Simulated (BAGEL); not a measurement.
**One shape, several levels: triplet HNO2**

Aim: a comparison of 4 runs (UHF/STO-3G, ROHF/6-31G*, ROHF/def2-TZVP, UHF/def2-TZVP) of triplet HNO2. 

The calculation is run with BAGEL 1.2.2.

**Experimental background.**

Nitrous acid has planar trans and cis conformers, which need separate calculations. For the ideal gas at 0 K, a reference work gives formation enthalpies from the elements of $-17.37 \pm 0.32$ kcal/mol (trans) and $-16.85 \pm 0.32$ kcal/mol (cis) [1]. Another compilation gives $-78.66$ and $-76.57$ kJ/mol, respectively, for the gas [2]; these fit room temperature rather than 0 K, since the thermal shift makes the formation enthalpy more negative by roughly 6 kJ/mol. Both place trans lower, by $0.52$ kcal/mol [1] and $2.09$ kJ/mol [2]. Zero-point energy makes the 0 K formation enthalpies less negative than static reaction energies, by roughly 5 kcal/mol. The total dipole moment of the gas-phase cis conformer is compiled as $1.423$ D [4].

Infrared spectra were taken at 11 K in solid argon, on material sublimed from electron-irradiated ice and redeposited with the argon; both conformers were identified by comparison with literature band positions [3]. The trans lines include the O–H stretch at $3568.4$ cm$^{-1}$, the N=O stretch at $1688.1$ cm$^{-1}$ and, as the lower member of a close pair, the N–O–H bend at $1263.8$ cm$^{-1}$ [3]. For cis, the N=O stretch lies at $1632.8$ cm$^{-1}$ and the N–O stretch at $850.2$ cm$^{-1}$ [3]. These are anharmonic fundamentals of a molecule held in a matrix. A harmonic calculation should place the O–H stretch higher, by roughly 200 cm$^{-1}$, mostly through anharmonicity, with a smaller contribution from the lowering of this mode by argon.

Sources

[1] a printed reference work, on enthalpies of formation of small gas molecules
[2] a printed reference work, on thermochemical data and chemical exergy of inorganic compounds
[3] "VIZSLA -- Versatile Ice Zigzag Sublimation Setup for Laboratory Astrochemistry" (2021, arXiv:2107.00445)
[4] a printed reference work, on electric dipole moments of small molecules

This is context; the session makes no direct comparison.

**1. Starting point**

HNO2: 4 atoms, total charge 0, spin state triplet. SMILES of the parent species: `O=NO`. Geometry: relaxed at PBE0-D4/def2-TZVP. That shape belongs to the parent species and isn't relaxed for this state.

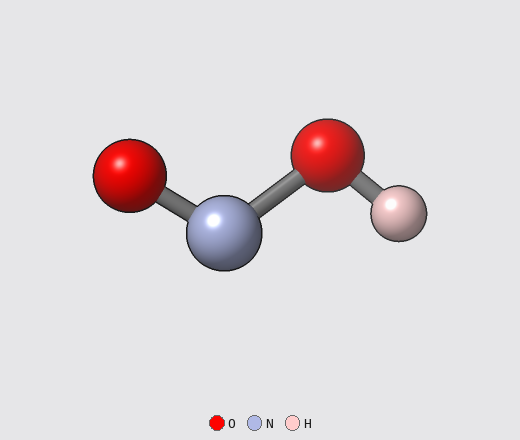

The structure, seen from a chosen angle (oxygen red, nitrogen light blue, hydrogen pink).

**2. A single-point energy at UHF/STO-3G (density fitting with cc-pvqz-jkfit) (run 1)**

Contents of calc.json:

```json
{ "bagel" : [

{
  "title" : "molecule",
  "basis" : "sto-3g",
  "df_basis" : "cc-pvqz-jkfit",
  "angstrom" : true,
  "geometry" : [
    { "atom" : "O", "xyz" : [       0.413650,       0.047230,       1.437260 ] },
    { "atom" : "N", "xyz" : [       0.320150,      -0.419400,       0.377370 ] },
    { "atom" : "O", "xyz" : [      -0.362650,       0.434660,      -0.492650 ] },
    { "atom" : "H", "xyz" : [      -0.371140,      -0.062490,      -1.321980 ] }
  ]
},

{ "title" : "uhf", "charge" : 0, "nopen" : 2 },

{ "title" : "print", "file" : "orbitals.molden", "orbitals" : true }

]}
```

On the command line:

```console
$ BAGEL_NUM_THREADS=1 BAGEL calc.json > calc.out
```

Output:

```text
* using 1 threads per process

  ===============================================================
  ===============================================================

  *** Geometry ***

  { "atom" : "O", "xyz" : [      0.781685,      0.089252,      2.716028 ] },
  { "atom" : "N", "xyz" : [      0.604996,     -0.792551,      0.713126 ] },
  { "atom" : "O", "xyz" : [     -0.685309,      0.821388,     -0.930974 ] },
  { "atom" : "H", "xyz" : [     -0.701353,     -0.118089,     -2.498180 ] },

  Number of auxiliary basis functions:      369

  Since a DF basis is specified, we compute 2- and 3-index integrals:
    o Being stored without compression. Storage requirement is 0.001 GB

  Number of basis functions:       16
  Number of electrons      :       24

    * METHOD: MOLECULE                             0.08

  *** Open-shell HF ***

  === Nuclear Repulsion ===
    70.5538671060

      * DIIS with orbital gradients will be used.

  === UHF iteration (sto-3g) ===
      0       -201.80993721          0.04296182           0.01
      1       -201.85293694          0.02058230           0.01
      2       -201.86261142          0.00881223           0.01
[... 18 lines of this table left out ...]
     21       -201.86953533          0.00000001           0.01
    * SCF iteration converged.

    * S^2 (UHF) is 2.0209

    * Permanent dipole moment:
           (    0.110611,     0.120290,     0.557867) a.u.

    * METHOD: UHF                                  0.15

    * METHOD: PRINT                                0.00

  ===============================================================
```

Wall time 0.34 s (1 thread of Arm Neoverse V1, shared host).

**3. A single-point energy at ROHF/6-31G(d) (density fitting with cc-pvqz-jkfit, spherical functions) (run 2)**

Contents of hf.json:

```json
{ "bagel": [

{
  "title": "molecule",
  "basis": "6-31gs.json",
  "df_basis": "cc-pvqz-jkfit",
  "angstrom": true,
  "geometry": [
    { "atom": "O", "xyz": [    0.413650,    0.047230,    1.437260 ] },
    { "atom": "N", "xyz": [    0.320150,   -0.419400,    0.377370 ] },
    { "atom": "O", "xyz": [   -0.362650,    0.434660,   -0.492650 ] },
    { "atom": "H", "xyz": [   -0.371140,   -0.062490,   -1.321980 ] }
  ]
},
{
  "title": "rohf",
  "nopen": 2
},
{
  "title": "print",
  "file": "orbitals.molden",
  "orbitals": true
}

]}
```

The basis set 6-31G* is read from a file made from the Basis Set Exchange's data (not shown).

On the command line:

```console
$ BAGEL_NUM_THREADS=1 BAGEL hf.json > hf.out
```

Output:

```text
* using 1 threads per process

  ===============================================================
  ===============================================================

  *** Geometry ***

  { "atom" : "O", "xyz" : [      0.781685,      0.089252,      2.716028 ] },
  { "atom" : "N", "xyz" : [      0.604996,     -0.792551,      0.713126 ] },
  { "atom" : "O", "xyz" : [     -0.685309,      0.821388,     -0.930974 ] },
  { "atom" : "H", "xyz" : [     -0.701353,     -0.118089,     -2.498180 ] },

  Number of auxiliary basis functions:      369

  Since a DF basis is specified, we compute 2- and 3-index integrals:
    o Being stored without compression. Storage requirement is 0.006 GB

  Number of basis functions:       44
  Number of electrons      :       24

    * METHOD: MOLECULE                             0.09

  *** Open-shell HF ***

  === Nuclear Repulsion ===
    70.5538671060

      * DIIS with orbital gradients will be used.

  === ROHF iteration (6-31gs.json) ===
      0       -204.44773174          0.04981011           0.02
      1       -204.50715920          0.03619477           0.02
      2       -204.52445263          0.02862409           0.02
[... 21 lines of this table left out ...]
     24       -204.56064627          0.00000001           0.02
    * SCF iteration converged.

    * S^2 (ROHF) is 2.0000

    * Permanent dipole moment:
           (    0.089435,     0.296631,     0.772447) a.u.

    * METHOD: ROHF                                 0.58

    * METHOD: PRINT                                0.01

  ===============================================================
```

Wall time 0.8 s (1 thread of Arm Neoverse V1, shared host).

**4. The energy at ROHF/def2-TZVP (density fitting with cc-pvqz-jkfit) (run 3)**

Contents of input.json:

```json
{ "bagel" : [

{
  "title" : "molecule",
  "basis" : "def2-tzvp.json",
  "df_basis" : "cc-pvqz-jkfit",
  "angstrom" : true,
  "geometry" : [
    { "atom" : "O", "xyz" : [    0.413650,    0.047230,    1.437260 ] },
    { "atom" : "N", "xyz" : [    0.320150,   -0.419400,    0.377370 ] },
    { "atom" : "O", "xyz" : [   -0.362650,    0.434660,   -0.492650 ] },
    { "atom" : "H", "xyz" : [   -0.371140,   -0.062490,   -1.321980 ] }
  ]
},
{
  "title" : "rohf",
  "nopen" : 2
},
{
  "title" : "print",
  "file" : "orbitals.molden",
  "orbitals" : true
}

]}
```

The basis set def2-TZVP is read from a file made from the Basis Set Exchange's data (not shown).

On the command line:

```console
$ BAGEL_NUM_THREADS=1 BAGEL input.json > input.out
```

Output:

```text
* using 1 threads per process

  ===============================================================
  ===============================================================

  *** Geometry ***

  { "atom" : "O", "xyz" : [      0.781685,      0.089252,      2.716028 ] },
  { "atom" : "N", "xyz" : [      0.604996,     -0.792551,      0.713126 ] },
  { "atom" : "O", "xyz" : [     -0.685309,      0.821388,     -0.930974 ] },
  { "atom" : "H", "xyz" : [     -0.701353,     -0.118089,     -2.498180 ] },

  Number of auxiliary basis functions:      369

  Since a DF basis is specified, we compute 2- and 3-index integrals:
    o Being stored without compression. Storage requirement is 0.029 GB

  Number of basis functions:       99
  Number of electrons      :       24

    * METHOD: MOLECULE                             0.14

  *** Open-shell HF ***

  === Nuclear Repulsion ===
    70.5538671060

      * DIIS with orbital gradients will be used.

  === ROHF iteration (def2-tzvp.json) ===
      0       -204.47376373          0.04367242           0.06
      1       -204.55557971          0.03470287           0.06
      2       -204.58679494          0.02828753           0.06
[... 20 lines of this table left out ...]
     23       -204.65935835          0.00000001           0.06
    * SCF iteration converged.

    * S^2 (ROHF) is 2.0000

    * Permanent dipole moment:
           (    0.098738,     0.261651,     0.746673) a.u.

    * METHOD: ROHF                                 1.62

    * METHOD: PRINT                                0.02

  ===============================================================
```

Wall time 1.9 s (1 thread of Arm Neoverse V1, shared host).

**5. The energy at UHF/def2-TZVP (density fitting with cc-pvqz-jkfit) (run 4)**

Contents of hf.json:

```json
{ "bagel" : [

{
  "title" : "molecule",
  "basis" : "def2-tzvp.json",
  "df_basis" : "cc-pvqz-jkfit",
  "angstrom" : true,
  "geometry" : [
    { "atom" : "O", "xyz" : [    0.413650,    0.047230,    1.437260 ] },
    { "atom" : "N", "xyz" : [    0.320150,   -0.419400,    0.377370 ] },
    { "atom" : "O", "xyz" : [   -0.362650,    0.434660,   -0.492650 ] },
    { "atom" : "H", "xyz" : [   -0.371140,   -0.062490,   -1.321980 ] }
  ]
},
{ "title" : "uhf", "charge" : 0, "nopen" : 2 },
{ "title" : "print", "file" : "orbitals.molden", "orbitals" : true }

]}
```

The basis set def2-TZVP is read from a file made from the Basis Set Exchange's data (not shown).

On the command line:

```console
$ BAGEL_NUM_THREADS=1 BAGEL hf.json > hf.out
```

Output:

```text
* using 1 threads per process

  ===============================================================
  ===============================================================

  *** Geometry ***

  { "atom" : "O", "xyz" : [      0.781685,      0.089252,      2.716028 ] },
  { "atom" : "N", "xyz" : [      0.604996,     -0.792551,      0.713126 ] },
  { "atom" : "O", "xyz" : [     -0.685309,      0.821388,     -0.930974 ] },
  { "atom" : "H", "xyz" : [     -0.701353,     -0.118089,     -2.498180 ] },

  Number of auxiliary basis functions:      369

  Since a DF basis is specified, we compute 2- and 3-index integrals:
    o Being stored without compression. Storage requirement is 0.029 GB

  Number of basis functions:       99
  Number of electrons      :       24

    * METHOD: MOLECULE                             0.14

  *** Open-shell HF ***

  === Nuclear Repulsion ===
    70.5538671060

      * DIIS with orbital gradients will be used.

  === UHF iteration (def2-tzvp.json) ===
      0       -204.47376373          0.04367242           0.06
      1       -204.57540258          0.03365807           0.06
      2       -204.61557302          0.02581562           0.06
[... 20 lines of this table left out ...]
     23       -204.67678804          0.00000001           0.06
    * SCF iteration converged.

    * S^2 (UHF) is 2.0473

    * Permanent dipole moment:
           (    0.096024,     0.271436,     0.753516) a.u.

    * METHOD: UHF                                  1.51

    * METHOD: PRINT                                0.02

  ===============================================================
```

Wall time 1.8 s (1 thread of Arm Neoverse V1, shared host).

**6. All runs side by side**

| run | level | energy (Eh) | dipole moment (D) | ⟨S²⟩ | wall time |
| --- | --- | --- | --- | --- | --- |
| 1 | UHF/STO-3G (density fitting with cc-pvqz-jkfit) | -201.869535 | 1.48 | 2.021 | 0.34 s |
| 2 | ROHF/6-31G* (density fitting with cc-pvqz-jkfit, spherical functions) | -204.560646 | 2.12 | 2.000 | 0.8 s |
| 3 | ROHF/def2-TZVP (density fitting with cc-pvqz-jkfit) | -204.659358 | 2.03 | 2.000 | 1.9 s |
| 4 | UHF/def2-TZVP (density fitting with cc-pvqz-jkfit) | -204.676788 | 2.05 | 2.047 | 1.8 s |

**7. Outcome**

| quantity | value |
| --- | --- |
| run 4: total energy | -204.67679 Eh |
| run 4: dipole moment | 2.05 D |
| run 4: ⟨S²⟩ | 2.047 |

**Reading.** The dipole moment (its size) runs from 1.48 D (UHF/STO-3G) to 2.12 D (ROHF/6-31G*). The two ends differ in method and basis. In run 1 the basis is minimal, so the values are rough. All runs together took 4.9 s, the longest 1.9 s.
